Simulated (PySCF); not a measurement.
# CH3F (fluoromethane) at 3 levels

Wanted: a comparison of 3 runs (PBE/STO-3G, UPBE0/STO-3G, CCSD(T)/STO-3G) of CH3F (fluoromethane). The job is set up through a Python script.

Program for the calculation: PySCF 2.14.0.

8 further runs of the same task are left out: 8 set aside as unsound or not needed.

**What is known from experiment.**

The species is fluoromethane, a symmetric top of C₃ᵥ symmetry, and most of the values are compiled ones from reference works. The compiled geometry has a C–F bond of 1.383 Å, a C–H bond of 1.100 Å and an H–C–H angle of 110.6° [6]; a rounded C–F length of 139 pm is also tabulated [10]. Hard X-ray diffraction on the fluid near and above its critical point gave a C–F distance of 1.416 ± 0.008 Å, independent of density [9]. This distance, called an equilibrium one in the source, comes from a Debye-equation fit with a separate displacement parameter [9]. It exceeds the compiled 1.383 Å by 0.033 Å, about four times its stated uncertainty, and is unusually long for this molecule, so it is a poor reference for the free-molecule geometry. The rotational constant B, perpendicular to the symmetry axis, is 25536.12 MHz [8]. An older microwave value of 0.851204 cm⁻¹ [7] is about 0.07% lower on conversion; the former is preferred because it matches the well-established ground-state constant.

The C–F stretch ν₃ of the isolated monomer lies at 1048.6 cm⁻¹ in the infrared [13]. An older compiled value puts the CH₃ deformation ν₂ at 1468 cm⁻¹ [14], but this figure is closer to the degenerate deformation ν₅, which lies slightly above ν₂, so the assignment is doubtful. The electric dipole moment is given as 6.19 × 10⁻³⁰ C m [1], 1.85 D [2] and 1.858 D [3], which agree to within 0.01 D. The mean static polarisability, from the dielectric constant, is 3.30 × 10⁻⁴⁰ C² m² J⁻¹ [1].

Photoelectron spectroscopy gives an adiabatic ionisation energy of 12.54 eV and a vertical one of 13.05 eV for the 2e orbital [4]; another compilation has 12.47 eV for the first ionisation energy [5]. The vertical value is the one to set beside a calculation at the fixed geometry of the neutral molecule. Core-level binding energies from X-ray photoelectron spectroscopy are 293.6 ± 0.2 eV for C 1s and 692.4 ± 0.2 eV for F 1s [11]. The proton affinity is 598.9 kJ/mol [12], and the C–F bond strength, for dissociation into CH₃ and F, is 460 kJ/mol [10]. Relative to a static calculation, anharmonicity lowers the C–F stretch by roughly 20–30 cm⁻¹, zero-point energy lowers the bond strength by roughly 25 kJ/mol, and the dielectric polarisability includes a positive vibrational part beyond the electronic one.

The compiled ¹H NMR shifts of the methyl protons are 4.26 ppm [18], 4.3 ppm [17] and 4.5 ppm [16], and the geminal ²J(H–H) coupling is −9.6 Hz [15]; these are suited only to coarse comparison.

Sources

[1] a printed reference work, on molecular polarisabilities and hyperpolarisabilities of small molecules
[2] a printed reference work, on gas-phase electric dipole moments of small molecules
[3] a printed reference work, on permittivity and dipole moments of gases
[4] a printed reference work, on ionization energies of small gas-phase molecules
[5] a printed reference work, on gas-phase proton affinities and ionisation energies
[6] a printed reference work, on calculated and experimental geometries of small molecules
[7] a printed reference work, on microwave rotational spectroscopy of symmetric top molecules
[8] a printed reference work, on rotational energy levels of symmetric rotor molecules
[9] "The structure of fluid trifluoromethane and methylfluoride" (2000, arXiv:cond-mat/0006157)
[10] a printed reference work, on naming, properties and preparation of alkyl halides
[11] a printed reference work, on core-level binding energies of small gas molecules
[12] a printed reference work, on gas-phase proton affinities of small molecules
[13] a printed reference work, on infrared predissociation spectroscopy of size-selected molecular clusters
[14] a printed reference work, on photoelectron spectra of fluoromethanes and halogenated ethane
[15] a printed reference work, on geminal proton coupling constants in NMR spectroscopy
[16] a printed reference work, on proton NMR chemical shifts of organic groups
[17] a printed reference work, on proton NMR shifts, units and azeotrope tables
[18] a printed reference work, on proton NMR chemical shifts and substituent effects

The runs below aren't set against these values.

## Step 1: The system as given

CH3F has 5 atoms, charge 0, and is taken as a singlet. SMILES: `CF`. The C1–H3 distance was set to 1.638 Å, away from the relaxed value. At this shape a bond of the SMILES string is far longer than usual.

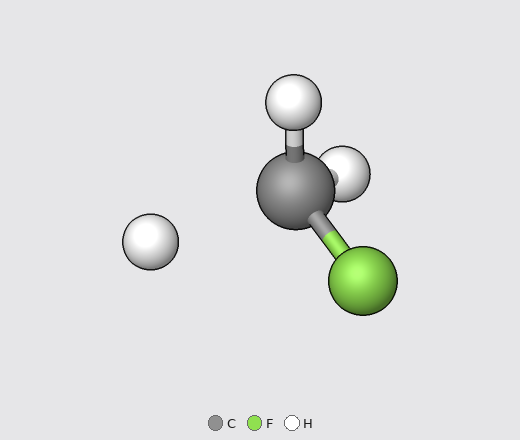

The structure, seen from a chosen angle (carbon grey, fluorine green, hydrogen white).

## Step 2: The energy at PBE/STO-3G (run 1)

Contents of job.py:

```python
from pyscf import gto, dft

mol = gto.Mole()
mol.atom = '''
C    0.383276   0.362782   0.040698
F    1.528076  -0.380618  -0.135702
H   -0.918700  -0.626900  -0.058000
H    0.329176   1.125882  -0.739102
H    0.414176   0.838382   1.023598
'''
mol.max_memory = 1860
mol.verbose = 4
mol.basis = 'sto-3g'
mol.build()

mf = dft.RKS(mol, xc='pbe')
mf.grids.level = 5
mf.conv_tol = 1e-10
mf.kernel()
if not mf.converged:
    mf = mf.newton().run(mf.mo_coeff, mf.mo_occ)

e_tot = mf.e_tot
print('E(%s) = %.9f' % ('PBE', e_tot))
```

Command:

```
$ OMP_NUM_THREADS=1 python job.py
```

The log of the run:

```text
PySCF version 2.14.0

[INPUT] num. atoms = 5
[INPUT] num. electrons = 18
[INPUT] charge = 0
[INPUT] spin (= nelec alpha-beta = 2S) = 0
[INPUT] symmetry False subgroup None
[INPUT] Mole.unit = angstrom
[INPUT] Symbol           X                Y                Z      unit          X                Y                Z       unit  Magmom
[INPUT]  1 C      0.383276000000   0.362782000000   0.040698000000 AA    0.724286670119   0.685558622922   0.076908073818 Bohr   0.0
[INPUT]  2 F      1.528076000000  -0.380618000000  -0.135702000000 AA    2.887645137521  -0.719263778080  -0.256439614556 Bohr   0.0
[INPUT]  3 H     -0.918700000000  -0.626900000000  -0.058000000000 AA   -1.736091390638  -1.184669307490  -0.109604115225 Bohr   0.0
[INPUT]  4 H      0.329176000000   1.125882000000  -0.739102000000 AA    0.622052486780   2.127608628578  -1.396700358118 Bohr   0.0
[INPUT]  5 H      0.414176000000   0.838382000000   1.023598000000 AA    0.782679207368   1.584312367765   1.934319881653 Bohr   0.0

nuclear repulsion = 35.9345410724411
number of shells = 9
number of NR pGTOs = 39
number of NR cGTOs = 13
basis = sto-3g
ecp = {}

******** <class 'pyscf.dft.rks.RKS'> ********
method = RKS
initial guess = minao
damping factor = 0
level_shift factor = 0
DIIS = <class 'pyscf.scf.diis.CDIIS'>
diis_start_cycle = 1
diis_space = 8
diis_damp = 0
SCF conv_tol = 1e-10
SCF conv_tol_grad = None
SCF max_cycles = 50
direct_scf = True
direct_scf_tol = 1e-13
XC library pyscf.dft.libxc version 7.0.0
    S. Lehtola, C. Steigemann, M. J.T. Oliveira, and M. A.L. Marques.,  SoftwareX 7, 1–5 (2018)
XC functionals = pbe
    J. P. Perdew, K. Burke, and M. Ernzerhof.,  Phys. Rev. Lett. 77, 3865 (1996)
    J. P. Perdew, K. Burke, and M. Ernzerhof.,  Phys. Rev. Lett. 78, 1396 (1997)
    J. P. Perdew, K. Burke, and M. Ernzerhof.,  Phys. Rev. Lett. 77, 3865 (1996)
    J. P. Perdew, K. Burke, and M. Ernzerhof.,  Phys. Rev. Lett. 78, 1396 (1997)
radial grids:
    Treutler-Ahlrichs [JCP 102, 346 (1995); DOI:10.1063/1.469408] (M4) radial grids

becke partition: Becke, JCP 88, 2547 (1988); DOI:10.1063/1.454033
pruning grids: <function nwchem_prune>
grids dens level: 5
symmetrized grids: False
atomic radii adjust function: <function treutler_atomic_radii_adjust>
small_rho_cutoff = 0
Set gradient conv threshold to 1e-05
Initial guess from minao.
tot grids = 157480
init E= -137.492168921337
  HOMO = -0.25396317056896  LUMO = 0.0355235455841678  gap/eV = 7.87733
cycle= 1 E= -137.528165012732  delta_E= -0.036  |g|=  0.3  |ddm|= 2.42
  HOMO = -0.0174648412240319  LUMO = 0.0828018720113948  gap/eV = 2.72840
cycle= 2 E= -137.256587338157  delta_E= 0.272  |g|= 1.03  |ddm|= 1.77
  HOMO = -0.118089212229985  LUMO = 0.105623620254786  gap/eV = 6.08754
cycle= 3 E= -137.56189016717  delta_E= -0.305  |g|=  0.1  |ddm|= 1.33
  HOMO = -0.11935663488607  LUMO = 0.100904751992574  gap/eV = 5.99362
cycle= 4 E= -137.563271601861  delta_E= -0.00138  |g|= 0.0712  |ddm|= 0.261
  HOMO = -0.126178888720682  LUMO = 0.0997267046214897  gap/eV = 6.14720
cycle= 5 E= -137.565922204285  delta_E= -0.00265  |g|= 0.00548  |ddm|= 0.127
  HOMO = -0.126190519366204  LUMO = 0.100664706779002  gap/eV = 6.17305
cycle= 6 E= -137.565938598942  delta_E= -1.64e-05  |g|= 0.000871  |ddm|= 0.011
  HOMO = -0.126428336294385  LUMO = 0.100626650105333  gap/eV = 6.17848
cycle= 7 E= -137.565938920233  delta_E= -3.21e-07  |g|= 4.3e-05  |ddm|= 0.00151
  HOMO = -0.126425954258662  LUMO = 0.100627774277814  gap/eV = 6.17845
cycle= 8 E= -137.565938921236  delta_E= -1e-09  |g|= 2.5e-06  |ddm|= 9.15e-05
  HOMO = -0.126425230138165  LUMO = 0.100627934513215  gap/eV = 6.17843
cycle= 9 E= -137.565938921239  delta_E= -2.79e-12  |g|= 5.02e-08  |ddm|= 4.54e-06
  HOMO = -0.126425198137951  LUMO = 0.100627959802252  gap/eV = 6.17843
Extra cycle  E= -137.565938921239  delta_E=    0  |g|= 4.12e-08  |ddm|= 1.37e-07
converged SCF energy = -137.565938921239
E(PBE) = -137.565938921
```

It took 2.4 s on 1 thread of Intel Xeon Platinum 8488C (Sapphire Rapids), shared host; peak memory 0.17 GiB.

## Step 3: A single-point energy at UPBE0/STO-3G (run 2)

Contents of job.py:

```python
from pyscf import gto, dft

mol = gto.Mole()
mol.atom = '''
C        0.383276       0.362782       0.040698
F        1.528076      -0.380618      -0.135702
H       -0.918700      -0.626900      -0.058000
H        0.329176       1.125882      -0.739102
H        0.414176       0.838382       1.023598
'''
mol.verbose = 3
mol.max_memory = 1860
mol.basis = 'sto-3g'
mol.spin = 0
mol.build()

mf = dft.UKS(mol)
mf.xc = 'pbe0'
mf.grids.level = 5
mf.conv_tol = 1e-10
mf.kernel()
if not mf.converged:
    mf = mf.newton().run(mf.mo_coeff, mf.mo_occ)
for _ in range(3):
    mo, _, stable, _ = mf.stability(return_status=True)
    if stable:
        break
    mf.kernel(mf.make_rdm1(mo, mf.mo_occ))

e_final = mf.e_tot
print('Final energy', e_final)
```

Command:

```
$ OMP_NUM_THREADS=1 python job.py
```

The log of the run:

```text
converged SCF energy = -137.587019359527  <S^2> = 6.2883032e-13  2S+1 = 1
<class 'pyscf.dft.uks.UKS'> wavefunction is stable in the internal stability analysis
Final energy -137.58701935952652
```

Wall time 9.6 s (1 thread of Intel Xeon Platinum 8488C (Sapphire Rapids), shared host); peak memory 0.35 GiB.

## Step 4: The energy at CCSD(T)/STO-3G (run 3)

Contents of start.xyz:

```xyz
5
CH3F
C      0.383276     0.362782     0.040698
F      1.528076    -0.380618    -0.135702
H     -0.918700    -0.626900    -0.058000
H      0.329176     1.125882    -0.739102
H      0.414176     0.838382     1.023598
```

Contents of run.py:

```python
from pyscf import gto, cc

molecule = gto.Mole()
molecule.atom = 'start.xyz'
molecule.max_memory = 1860
molecule.basis = 'sto-3g'
molecule.spin = 0
molecule.charge = 0
molecule.verbose = 4
molecule.build()

mf = molecule.RHF()
mf.conv_tol = 1e-10
mf.kernel()
if not mf.converged:
    mf = mf.newton().run(mf.mo_coeff, mf.mo_occ)

mycc = cc.CCSD(mf, frozen=2)
mycc.kernel()
e_t = mycc.ccsd_t()
e_tot = mycc.e_tot + e_t
print(f'total energy: {e_tot:.8f} hartree')
```

Command:

```
$ OMP_NUM_THREADS=1 python run.py
```

The log of the run:

```text
PySCF version 2.14.0

[INPUT] num. atoms = 5
[INPUT] num. electrons = 18
[INPUT] charge = 0
[INPUT] spin (= nelec alpha-beta = 2S) = 0
[INPUT] symmetry False subgroup None
[INPUT] Mole.unit = angstrom
[INPUT] Symbol           X                Y                Z      unit          X                Y                Z       unit  Magmom
[INPUT]  1 C      0.383276000000   0.362782000000   0.040698000000 AA    0.724286670119   0.685558622922   0.076908073818 Bohr   0.0
[INPUT]  2 F      1.528076000000  -0.380618000000  -0.135702000000 AA    2.887645137521  -0.719263778080  -0.256439614556 Bohr   0.0
[INPUT]  3 H     -0.918700000000  -0.626900000000  -0.058000000000 AA   -1.736091390638  -1.184669307490  -0.109604115225 Bohr   0.0
[INPUT]  4 H      0.329176000000   1.125882000000  -0.739102000000 AA    0.622052486780   2.127608628578  -1.396700358118 Bohr   0.0
[INPUT]  5 H      0.414176000000   0.838382000000   1.023598000000 AA    0.782679207368   1.584312367765   1.934319881653 Bohr   0.0

[... 44 lines left out ...]
converged SCF energy = -137.051129902431
[... 12 lines left out ...]
Init t2, MP2 energy = -137.141644348289  E_corr(MP2) -0.09051444585772
[... 12 lines left out ...]
CCSD converged
[... 2 lines left out ...]
total energy: -137.18212572 hartree
```

Run time: 0.89 s. Hardware: 1 thread of Intel Xeon Platinum 8488C (Sapphire Rapids), shared host; peak memory 0.12 GiB.

## Step 5: Overview of the runs

```
run           level  follow instability  integration grid  energy (Eh)  dipole moment (D) of the reference  HOMO energy (eV)  LUMO energy (eV)  wall time
  1      PBE/STO-3G                   –                 5  -137.565939                                0.65             -3.44              2.74      2.4 s
  2    UPBE0/STO-3G                 yes                 5  -137.587019                                0.75             -5.24              3.89      9.6 s
  3  CCSD(T)/STO-3G                   –                 –  -137.182126                                1.02             -9.50              8.57     0.89 s
```

## Step 6: Summary of results

```
                                          quantity          value
                               run 3: total energy  -137.18213 Eh
       run 3: dipole moment (Hartree–Fock density)         1.02 D
        run 3: HOMO energy (Hartree–Fock orbitals)       -9.50 eV
        run 3: LUMO energy (Hartree–Fock orbitals)        8.57 eV
      run 3: HOMO–LUMO gap (Hartree–Fock orbitals)       18.08 eV
run 3: correlation energy (2 core orbitals frozen)     -131.0 mEh
                             run 3: (T) correction      -1.96 mEh
                              run 3: T1 diagnostic          0.008
```

In words: Totals of different functionals can't be ranked against each other. In runs 1, 2, 3 the basis is minimal, so the values are rough. All runs together took 13 s, the longest 9.6 s.
